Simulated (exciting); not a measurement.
# InP (F-43m) in exciting: settings compared, part 4 of 4

exciting sodium. The steps go on from the part before.

### Step 6. Band structure, PBE, spin-orbit coupling, no magnetisation

File input.xml:

```xml
<input>
  <title>InP</title>
  <structure speciespath="./" tshift="false">
    <crystal scale="1">
      <basevect>0.000000000000 5.537842408216 5.537842408216</basevect>
      <basevect>5.537842408216 0.000000000000 5.537842408216</basevect>
      <basevect>5.537842408216 5.537842408216 0.000000000000</basevect>
    </crystal>
    <species speciesfile="In.xml" rmt="2.3">
      <atom coord="0.000000000000 0.000000000000 0.000000000000"/>
    </species>
    <species speciesfile="P.xml" rmt="2">
      <atom coord="0.750000000000 0.750000000000 0.750000000000"/>
    </species>
  </structure>
  <groundstate do="fromscratch" ngridk="6 6 6" rgkmax="7.8" gmaxvr="14" lmaxapw="10" lmaxmat="10" lmaxvr="8" xctype="GGA_PBE" stype="Fermi Dirac" swidth="0.00183747" nempty="20" ValenceRelativity="iora*" epsengy="1e-05" epspot="1e-05" maxscl="60" outputlevel="normal">
    <spin spinorb="true"/>
  </groundstate>
  <properties>
    <bandstructure>
      <plot1d>
        <path steps="80">
          <point coord="0 0 0" label="G"/>
          <point coord="0.5 0 0.5" label="X"/>
          <point coord="0.5 0.25 0.75" label="W"/>
          <point coord="0.375 0.375 0.75" label="K"/>
          <point coord="0 0 0" label="G"/>
          <point coord="0.5 0.5 0.5" label="L"/>
          <point coord="0.625 0.25 0.625" label="U"/>
          <point coord="0.5 0.25 0.75" label="W"/>
          <point coord="0.5 0.5 0.5" label="L"/>
          <point coord="0.375 0.375 0.75" label="K" breakafter="true"/>
          <point coord="0.625 0.25 0.625" label="U"/>
          <point coord="0.5 0 0.5" label="X"/>
        </path>
      </plot1d>
    </bandstructure>
    <chargedensityplot>
      <plot3d>
        <box grid="21 21 21">
          <origin coord="0 0 0"/>
          <point coord="1 0 0"/>
          <point coord="0 1 0"/>
          <point coord="0 0 1"/>
        </box>
      </plot3d>
    </chargedensityplot>
    <elfplot>
      <plot3d>
        <box grid="21 21 21">
          <origin coord="0 0 0"/>
          <point coord="1 0 0"/>
          <point coord="0 1 0"/>
          <point coord="0 0 1"/>
        </box>
      </plot3d>
    </elfplot>
    <exccplot>
      <plot3d>
        <box grid="21 21 21">
          <origin coord="0 0 0"/>
          <point coord="1 0 0"/>
          <point coord="0 1 0"/>
          <point coord="0 0 1"/>
        </box>
      </plot3d>
    </exccplot>
  </properties>
</input>
```

Potentials or basis: all-electron LAPW+lo, shipped species files, valence relativity iora*.

Started as:

```
> OMP_NUM_THREADS=1 exciting_smp
```

INFO.OUT:

```text
================================================================================
EXCITING SODIUM started
[... 10 lines left out ...]

 Lattice vectors (cartesian) :
      0.0000000000      5.5378424082      5.5378424082
      5.5378424082      0.0000000000      5.5378424082
      5.5378424082      5.5378424082      0.0000000000

 Reciprocal lattice vectors (cartesian) :
     -0.5672954234      0.5672954234      0.5672954234
      0.5672954234     -0.5672954234      0.5672954234
      0.5672954234      0.5672954234     -0.5672954234
[... 99 lines left out ...]
 Exchange energy                            :      -180.05455841
 Correlation energy                         :        -3.22144091
 No external B-field energy in total energy
[... 499 lines left out ...]
 RMS change in effective potential (target) :  0.487053E-09  ( 0.100000E-04)
 Absolute change in total energy   (target) :  0.476549E-06  ( 0.100000E-04)
 Charge distance                   (target) :  0.332726E-09  ( 0.100000E-04)

++++++++++++++++++++++++++++++++++++++++++++++++++++++++++++++++++++++++++++++++
| Convergency criteria checked for the last 2 iterations                       +
| Convergence targets achieved. Performing final SCF iteration                 +
++++++++++++++++++++++++++++++++++++++++++++++++++++++++++++++++++++++++++++++++
 Total energy                               :     -6225.38003871
 _______________________________________________________________
 Fermi energy                               :         0.18410035
 Kinetic energy                             :      6524.13385904
 Coulomb energy                             :    -12566.25021876
 Exchange energy                            :      -180.03855263
 Correlation energy                         :        -3.22512635
 No external B-field energy in total energy
[... 14 lines left out ...]
 Moments :
     interstitial                 :     0.00000000    -0.00000000    -0.00000000
     moment in muffin-tin spheres :
         atom     1    In         :     0.00000000     0.00000000    -0.00000000
         atom     2     P         :    -0.00000000     0.00000000    -0.00000000
     total moment in muffin-tins  :     0.00000000     0.00000000    -0.00000000
     total moment                 :     0.00000000    -0.00000000    -0.00000000

++++++++++++++++++++++++++++++++++++++++++++++++++++++++++++++++++++++++++++++++
[... 12 lines left out ...]
| EXCITING SODIUM stopped                                                      =
================================================================================
```

It took 3.3 min on 1 thread of Arm Neoverse V1, shared host; peak memory 0.19 GiB.

What came out:

```yaml
Band_gap_on_the_k_mesh: 0.67 eV, direct
Band_gap_along_the_path: 0.67 eV, direct
All_electrons_inside_the_program's_atomic_spheres: In 46.71; P 12.76 (radii In 2.3, P 2.0 bohr)
```

Levels at the corners of the path, in eV from the valence-band top:
| point | band 20 | band 21 | band 22 | band 23 | band 24 | band 25 | band 26 | band 27 | band 28 | band 29 |
| --- | --- | --- | --- | --- | --- | --- | --- | --- | --- | --- |
| Γ | -0.09 | 0.00 | 0.00 | 0.00 | 0.00 | 0.67 | 0.67 | 3.77 | 3.77 | 4.20 |
| X | -5.79 | -2.40 | -2.40 | -2.31 | -2.31 | 1.74 | 1.74 | 2.24 | 2.24 | 9.18 |
| W | -5.63 | -3.05 | -2.98 | -2.93 | -2.88 | 4.26 | 4.27 | 4.33 | 4.36 | 5.42 |
| K | -5.64 | -3.37 | -3.29 | -1.97 | -1.96 | 2.33 | 2.34 | 4.35 | 4.37 | 7.41 |
| Γ | -0.09 | 0.00 | 0.00 | 0.00 | 0.00 | 0.67 | 0.67 | 3.77 | 3.77 | 4.20 |
| L | -5.76 | -1.06 | -1.06 | -0.95 | -0.95 | 1.47 | 1.47 | 4.70 | 4.70 | 4.85 |
| U | -5.64 | -3.37 | -3.29 | -1.97 | -1.96 | 2.33 | 2.34 | 4.35 | 4.37 | 7.41 |
| W | -5.63 | -3.05 | -2.98 | -2.93 | -2.88 | 4.26 | 4.27 | 4.33 | 4.36 | 5.42 |
| L | -5.76 | -1.06 | -1.06 | -0.95 | -0.95 | 1.47 | 1.47 | 4.70 | 4.70 | 4.85 |
| K | -5.64 | -3.37 | -3.29 | -1.97 | -1.96 | 2.33 | 2.34 | 4.35 | 4.37 | 7.41 |
| U | -5.64 | -3.37 | -3.29 | -1.97 | -1.96 | 2.33 | 2.34 | 4.35 | 4.37 | 7.41 |
| X | -5.79 | -2.40 | -2.40 | -2.31 | -2.31 | 1.74 | 1.74 | 2.24 | 2.24 | 9.18 |

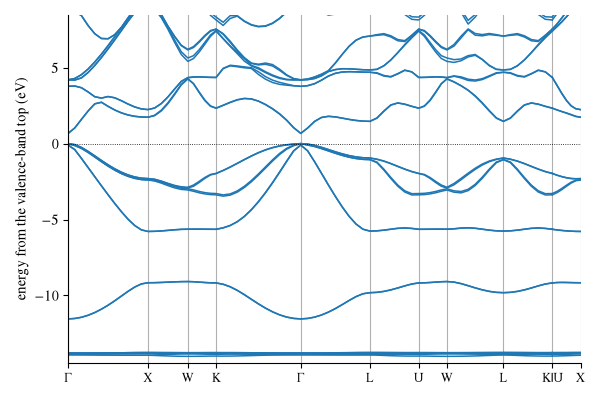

Bands along the path. Deeper bands lie below the picture.

Axes a, b and c in the maps are those of the conventional cell.

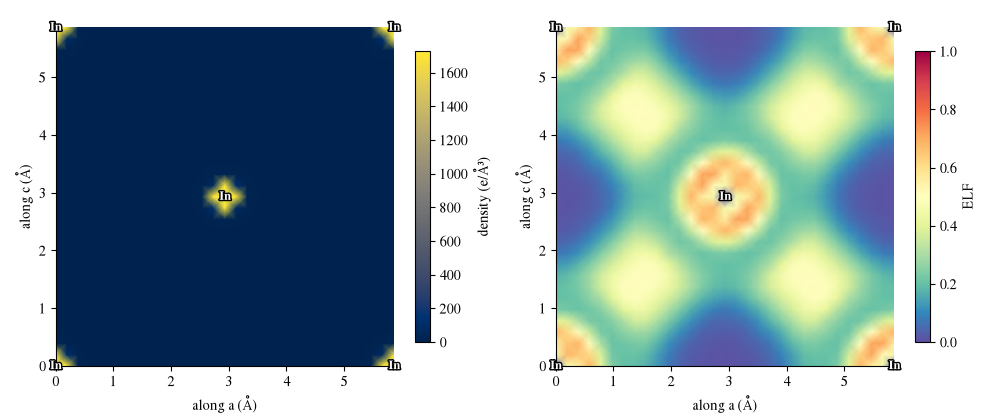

Density (left) and ELF (right) in the ac plane at y = 0.000 (fractional), which holds In. Only atoms in the plane are labelled; the density scale stops at 1726.54 e/Å³.

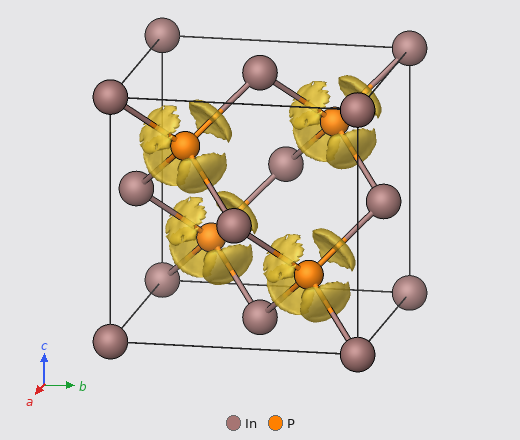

Surface of ELF = 0.79, just under the lower of the main maxima, in one cell; it is cut at the cell's faces.

The highest ELF values outside the cores: 0.85 on the P–In line, 1.0 Å from P.

Caveat: total energies with spin-orbit coupling aren't reliable in this program, so none is listed and the log's shouldn't be used.

### Step 7. The runs side by side

| task | level | potentials or basis | spin | k mesh | smearing | q or response mesh | exchange-correlation kernel | gqmax (local fields) | broadening | lmaxapw (and lmaxmat) | rgkmax | gap on the mesh (eV) |
| --- | --- | --- | --- | --- | --- | --- | --- | --- | --- | --- | --- | --- |
| TDDFT spectrum | PBE | all-electron LAPW+lo, shipped species files, valence relativity iora* | off | 5 × 5 × 5 | gaussian 0.005 eV | 6 × 6 × 6 | bootstrap | 2 1/bohr | 0.19048 eV | 10 | 6.3 | 0.68 |
| phonons | PBEsol | all-electron LAPW+lo, shipped species files, valence relativity zora | off | 6 × 6 × 6 | gaussian 0.005 eV | 1 × 1 × 1 | - | - | - | 8 | 6.3 | 0.59 |
| G0W0 quasiparticle levels | PBE | all-electron LAPW+lo, shipped species files, valence relativity iora* | off | 5 × 5 × 5 | gaussian 0.005 eV | 3 × 3 × 3 | - | - | - | 10 | 6.3 | - |
| band structure | PBE | all-electron LAPW+lo, shipped species files, valence relativity iora* | off | 8 × 8 × 8 | fermi-dirac 0.05 eV | - | - | - | - | 10 | 7.8 | 0.71 |
| band structure | PBE | all-electron LAPW+lo, shipped species files, valence relativity iora* | SOC, no magnetisation | 6 × 6 × 6 | fermi-dirac 0.05 eV | - | - | - | - | 10 | 7.8 | 0.67 |

Alike in all rows: cell as given.

Caveats: spin-orbit coupling is left out, which moves the levels of the heavy elements (some runs); spectra need much finer meshes, so this one isn't converged (some runs); imaginary frequencies would show as zero here, so a zero away from Γ can hide an instability (some runs); at Γ the modes are those without the macroscopic field, so the longitudinal optical ones aren't split off (some runs); the basis lacks high local orbitals and the q mesh is coarse, so quasiparticle gaps aren't converged (some runs); this odd mesh holds no zone-boundary point such as X or L, so its gap can lie well above the true one (some runs); the tetrahedron DOS on this energy grid can lose part of the weight of narrow d or f bands (some runs).

Compare energies only between runs with the same functional and basis.

### Step 8. How close it comes

Step 2. Against the measured gap of InP, 1.4236 eV (direct; 1.6 K; a printed reference work, data compilation), the calculated 0.68 eV is off by -0.74 eV. Spin-orbit coupling on In is left out. The value is that of PBE, without temperature or zero-point motion. Semilocal functionals fall short of measured gaps as a rule.

Step 3. A measured gap of InP is 1.4236 eV (direct; 1.6 K; a printed reference work, data compilation); the calculated 0.59 eV misses it by -0.83 eV. Spin-orbit coupling on In is left out. The value is that of PBEsol, without temperature or zero-point motion. Semilocal functionals fall short of measured gaps as a rule.

Step 4. Against the measured gap of InP, 1.4236 eV (direct; 1.6 K; a printed reference work, data compilation), the calculated 1.35 eV is off by -0.07 eV. Spin-orbit coupling on In is left out. The value is that of G0W0 on PBE, without temperature or zero-point motion.

Step 5. Measured gap of InP: 1.4236 eV (direct; 1.6 K; a printed reference work, data compilation). This calculation gives 0.71 eV (-0.72 eV). Spin-orbit coupling on In is left out. The value is that of PBE, without temperature or zero-point motion. Semilocal functionals fall short of measured gaps as a rule.

Step 6. A measured gap of InP is 1.4236 eV (direct; 1.6 K; a printed reference work, data compilation); the calculated 0.67 eV misses it by -0.75 eV. The value is that of PBE, without temperature or zero-point motion. Semilocal functionals fall short of measured gaps as a rule.
